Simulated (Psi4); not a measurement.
# HNO2 (SMILES O=NO): revPBE/def2-TZVP

Aim: the vertical singlet–triplet gap of HNO2 at revPBE/def2-TZVP, from 2 runs. 

The results are computed with Psi4 1.11.

2 further runs of the same task are left out: 2 set aside as unsound or not needed.

**What is known from experiment.**

Nitrous acid has planar trans and cis conformers, which need separate calculations. For the ideal gas at 0 K, a reference work gives formation enthalpies from the elements of $-17.37 \pm 0.32$ kcal/mol (trans) and $-16.85 \pm 0.32$ kcal/mol (cis) [1]. Another compilation gives $-78.66$ and $-76.57$ kJ/mol, respectively, for the gas [2]; these fit room temperature rather than 0 K, since the thermal shift makes the formation enthalpy more negative by roughly 6 kJ/mol. Both place trans lower, by $0.52$ kcal/mol [1] and $2.09$ kJ/mol [2]. Zero-point energy makes the 0 K formation enthalpies less negative than static reaction energies, by roughly 5 kcal/mol. The total dipole moment of the gas-phase cis conformer is compiled as $1.423$ D [4].

Infrared spectra were taken at 11 K in solid argon, on material sublimed from electron-irradiated ice and redeposited with the argon; both conformers were identified by comparison with literature band positions [3]. The trans lines include the O–H stretch at $3568.4$ cm$^{-1}$, the N=O stretch at $1688.1$ cm$^{-1}$ and, as the lower member of a close pair, the N–O–H bend at $1263.8$ cm$^{-1}$ [3]. For cis, the N=O stretch lies at $1632.8$ cm$^{-1}$ and the N–O stretch at $850.2$ cm$^{-1}$ [3]. These are anharmonic fundamentals of a molecule held in a matrix. A harmonic calculation should place the O–H stretch higher, by roughly 200 cm$^{-1}$, mostly through anharmonicity, with a smaller contribution from the lowering of this mode by argon.

Sources

[1] a printed reference work, on enthalpies of formation of small gas molecules
[2] a printed reference work, on thermochemical data and chemical exergy of inorganic compounds
[3] "VIZSLA -- Versatile Ice Zigzag Sublimation Setup for Laboratory Astrochemistry" (2021, arXiv:2107.00445)
[4] a printed reference work, on electric dipole moments of small molecules

The runs below aren't set against these values.

### Step 1. The molecule

The species is HNO2 (4 atoms), meant as a singlet with charge 0. SMILES: `O=NO`. Geometry: relaxed at PBE0-D4/def2-TZVP.

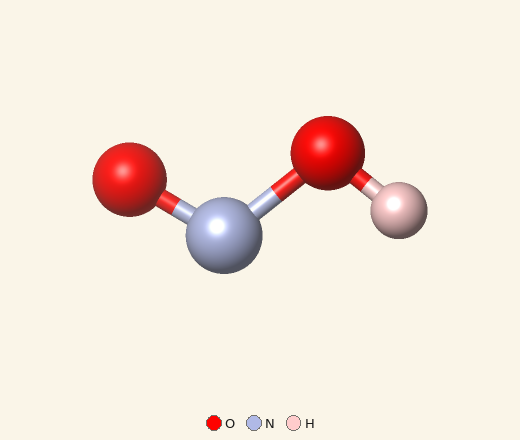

Viewed from a chosen angle; oxygen red, nitrogen light blue, hydrogen pink.

### Step 2. Energy and forces at revPBE/def2-TZVP

hno2.json reads:

```json
{
 "schema_name": "qcschema_input",
 "schema_version": 1,
 "molecule": {
  "schema_name": "qcschema_molecule",
  "schema_version": 2,
  "symbols": ["O", "N", "O", "H"],
  "geometry": [0.78168521, 0.08925176, 2.71602777, 0.60499582, -0.79255114, 0.71312595, -0.68530918, 0.82138836, -0.93097358, -0.70135295, -0.11808899, -2.49818014],
  "molecular_charge": 0,
  "molecular_multiplicity": 1,
  "fix_symmetry": "c1"
 },
 "driver": "gradient",
 "model": {
  "method": "revpbe",
  "basis": "def2-TZVP"
 },
 "keywords": {
  "puream": true,
  "e_convergence": 1e-09,
  "d_convergence": 1e-08,
  "scf_type": "pk",
  "dft_radial_points": 99,
  "dft_spherical_points": 590,
  "scf_properties": ["LOWDIN_CHARGES", "QUADRUPOLE", "WIBERG_LOWDIN_INDICES"]
 }
}
```

Launch:

```sh
psi4 --qcschema hno2.json -n 1 --memory 1600MB
```

stdout:

```text
[...]
  Running in c1 symmetry.
[...]
  Nuclear repulsion =   70.553867082187708
[...]
  Multiplicity = 1
[...]
  Nalpha       = 12
  Nbeta        = 12
[...]
    Number of basis functions: 99
[...]
   @RKS iter   1:  -205.60742049606557   -1.38351e-01   6.62602e-03 DIIS/ADIIS
[...]
   @RKS iter  11:  -205.75142930994289   -5.37170e-12   5.40146e-09 DIIS
[...]
    Orbital Energies [Eh]
    ---------------------
    Doubly Occupied:
       1A    -18.833571     2A    -18.833410     3A    -14.162748
       4A     -1.147306     5A     -0.984543     6A     -0.627730
       7A     -0.515872     8A     -0.465746     9A     -0.456415
      10A     -0.366438    11A     -0.313810    12A     -0.233232
[...]
  @RKS Final Energy:  -205.75142930994289
   => Energetics <=
    Nuclear Repulsion Energy =             70.5538670821877076
    One-Electron Energy =                -421.2136074590114845
    Two-Electron Energy =                 169.2211314654199441
    DFT Exchange-Correlation Energy =     -24.3128203985390563
    Empirical Dispersion Energy =           0.0000000000000000
    VV10 Nonlocal Energy =                  0.0000000000000000
    Total Energy =                       -205.7514293099428926
[...]
 Multipole Moments:
 ------------------------------------------------------------------------------------
     Multipole            Electronic (a.u.)      Nuclear  (a.u.)        Total (a.u.)
 ------------------------------------------------------------------------------------
 L = 1.  Multiply by 2.5417464519 to convert [e a0] to [Debye]
 Dipole X            :          0.3318169           -0.4475488           -0.1157319
 Dipole Y            :         -0.1580276           -0.0906441           -0.2486717
 Dipole Z            :          0.8371083           -1.6187798           -0.7816715
 Magnitude           :                                                    0.8283971
 L = 2.  Multiply by 1.3450342976 to convert [e a0^2] to [Debye ang]
 Quadrupole XX       :        -23.1221876           10.9357497          -12.1864379
 Quadrupole XY       :          8.2941029           -7.5074382            0.7866647
[...]
  -Total Gradient:
     Atom            X                  Y                   Z
    ------   -----------------  -----------------  -----------------
       1       -0.004364801554    -0.014382034845    -0.037546317546
       2       -0.010607609605     0.032145174723     0.016913421336
       3        0.014931944858    -0.024073322906     0.010327163157
       4        0.000042474019     0.006309128151     0.010310639806
[...]
```

The result, in JSON:

```text
{
 "driver": "gradient",
 "model": {
  "method": "revpbe",
  "basis": "def2-TZVP"
 },
 "success": true,
 "return_result": [-0.004364801553554239, -0.01438203484484829, -0.03754631754580251, -0.010607609604952675, 0.03214517472341394, 0.016913421335715995, 0.014931944857977983, -0.02407332290640468, 0.010327163156651123, 4.247401915926513e-05, 0.006309128150751631, 0.010310639805880262],
 "properties": {
  "calcinfo_nbasis": 99,
  "calcinfo_nmo": 99,
  "calcinfo_nalpha": 12,
  "calcinfo_nbeta": 12,
  "calcinfo_natom": 4,
  "nuclear_repulsion_energy": 70.55386708218771,
  "return_energy": -205.7514293099429,
  "return_gradient": [-0.004364801553554239, -0.01438203484484829, -0.03754631754580251, -0.010607609604952675, 0.03214517472341394, 0.016913421335715995, 0.014931944857977983, -0.02407332290640468, 0.010327163156651123, 4.247401915926513e-05, 0.006309128150751631, 0.010310639805880262],
  "scf_one_electron_energy": -421.2136074590115,
  "scf_two_electron_energy": 169.22113146541994,
  "scf_xc_energy": -24.312820398539056,
  "scf_dipole_moment": [-0.1157319032634801, -0.24867173671100912, -0.7816714629637691],
  "scf_total_energy": -205.7514293099429,
  "scf_total_gradient": [-0.004364801553554239, -0.01438203484484829, -0.03754631754580251, -0.010607609604952675, 0.03214517472341394, 0.016913421335715995, 0.014931944857977983, -0.02407332290640468, 0.010327163156651123, 4.247401915926513e-05, 0.006309128150751631, 0.010310639805880262],
  "scf_iterations": 11
 }
}
```

Run time: 14 s. Hardware: 1 thread of AMD EPYC 9B14 (Zen 4), shared host; peak memory 0.68 GiB.

### Step 3. The triplet at the same level

input.inp reads:

```
memory 1600 MB

molecule mol {
  0 3
  O
  N 1 1.161832
  O 2 1.397344 1 111.21317
  H 3 0.966964 2 102.94714 1 -179.99954
  symmetry c1
  no_reorient
  no_com
}

set basis def2-TZVP
set reference uks
set puream true
set e_convergence 1e-09
set d_convergence 1e-08
set scf_type pk
set dft_radial_points 99
set dft_spherical_points 590
set maxiter 100

e_tot = gradient('revpbe')
```

Launch:

```sh
psi4 input.inp input.out -n 1
```

input.out:

```text
[...]
  Running in c1 symmetry.
[...]
  Nuclear repulsion =   70.553842733115431
[...]
  Multiplicity = 3
[...]
  Nalpha       = 13
  Nbeta        = 11
[...]
    Number of basis functions: 99
[...]
   @UKS iter   1:  -205.54277338550150   -7.37053e-02   5.72060e-03 ADIIS/DIIS
[...]
   @UKS iter  12:  -205.65604265006021   -1.04023e-11   8.65237e-09 DIIS
[...]
   @S^2 Observed:                2.004101083E+00
[...]
    Orbital Energies [Eh]
    ---------------------
    Alpha Occupied:
       1A    -18.848607     2A    -18.842758     3A    -14.122349
       4A     -1.150178     5A     -0.996699     6A     -0.639453
       7A     -0.534023     8A     -0.469548     9A     -0.468032
      10A     -0.385816    11A     -0.319647    12A     -0.273757
      13A     -0.130725
    Alpha Virtual:
      14A     -0.002683    15A      0.073960    16A      0.183218
      17A      0.259302    18A      0.293614    19A      0.303605
      20A      0.322923    21A      0.382855    22A      0.396518
      23A      0.422619    24A      0.449340    25A      0.451984
[...]
  @UKS Final Energy:  -205.65604265006021
   => Energetics <=
    Nuclear Repulsion Energy =             70.5538427331154310
    One-Electron Energy =                -421.2285426796653383
    Two-Electron Energy =                 169.3733779086053062
    DFT Exchange-Correlation Energy =     -24.3547206121155781
    Empirical Dispersion Energy =           0.0000000000000000
    VV10 Nonlocal Energy =                  0.0000000000000000
    Total Energy =                       -205.6560426500602148
[...]
 Multipole Moments:
 ------------------------------------------------------------------------------------
     Multipole            Electronic (a.u.)      Nuclear  (a.u.)        Total (a.u.)
 ------------------------------------------------------------------------------------
 L = 1.  Multiply by 2.5417464519 to convert [e a0] to [Debye]
 Dipole X            :          0.0000019           -0.0000069           -0.0000051
 Dipole Y            :          0.5298212           -0.6550151           -0.1251939
 Dipole Z            :         -0.6571845            1.5491681            0.8919836
 Magnitude           :                                                    0.9007265
[...]
  -Total Gradient:
     Atom            X                  Y                   Z
    ------   -----------------  -----------------  -----------------
       1       -0.000000035049    -0.025576011141     0.127748469942
       2        0.000000024224    -0.004650969250    -0.091218892091
       3       -0.000000033655     0.029214666917    -0.024886131800
       4        0.000000044233     0.001016160780    -0.011648536482
[...]
```

Run time: 21 s. Hardware: 1 thread of AMD EPYC 9B14 (Zen 4), shared host; peak memory 0.68 GiB.

### Step 4. Summary of results

Level: revPBE/def2-TZVP.

| quantity | value |
| --- | --- |
| singlet: total energy | -205.75143 Eh |
| singlet: dipole moment | 2.11 D |
| singlet: HOMO energy | -6.35 eV |
| singlet: LUMO energy | -3.18 eV |
| singlet: HOMO–LUMO gap | 3.17 eV |
| singlet: largest force on an atom | 2.080 eV/Å |
| triplet: total energy | -205.65604 Eh |
| triplet: dipole moment | 2.29 D |
| triplet: HOMO energy (highest over α and β) | -3.56 eV |
| triplet: ⟨S²⟩ | 2.004 |
| triplet: largest force on an atom | 6.699 eV/Å |
| vertical energy of the triplet above the singlet | 2.596 eV |

What this shows: At this shape the triplet lies 2.60 eV (60 kcal/mol) above the singlet. The largest force (singlet) is 2.08 eV/Å: the shape isn't a stationary point for this species at this level.
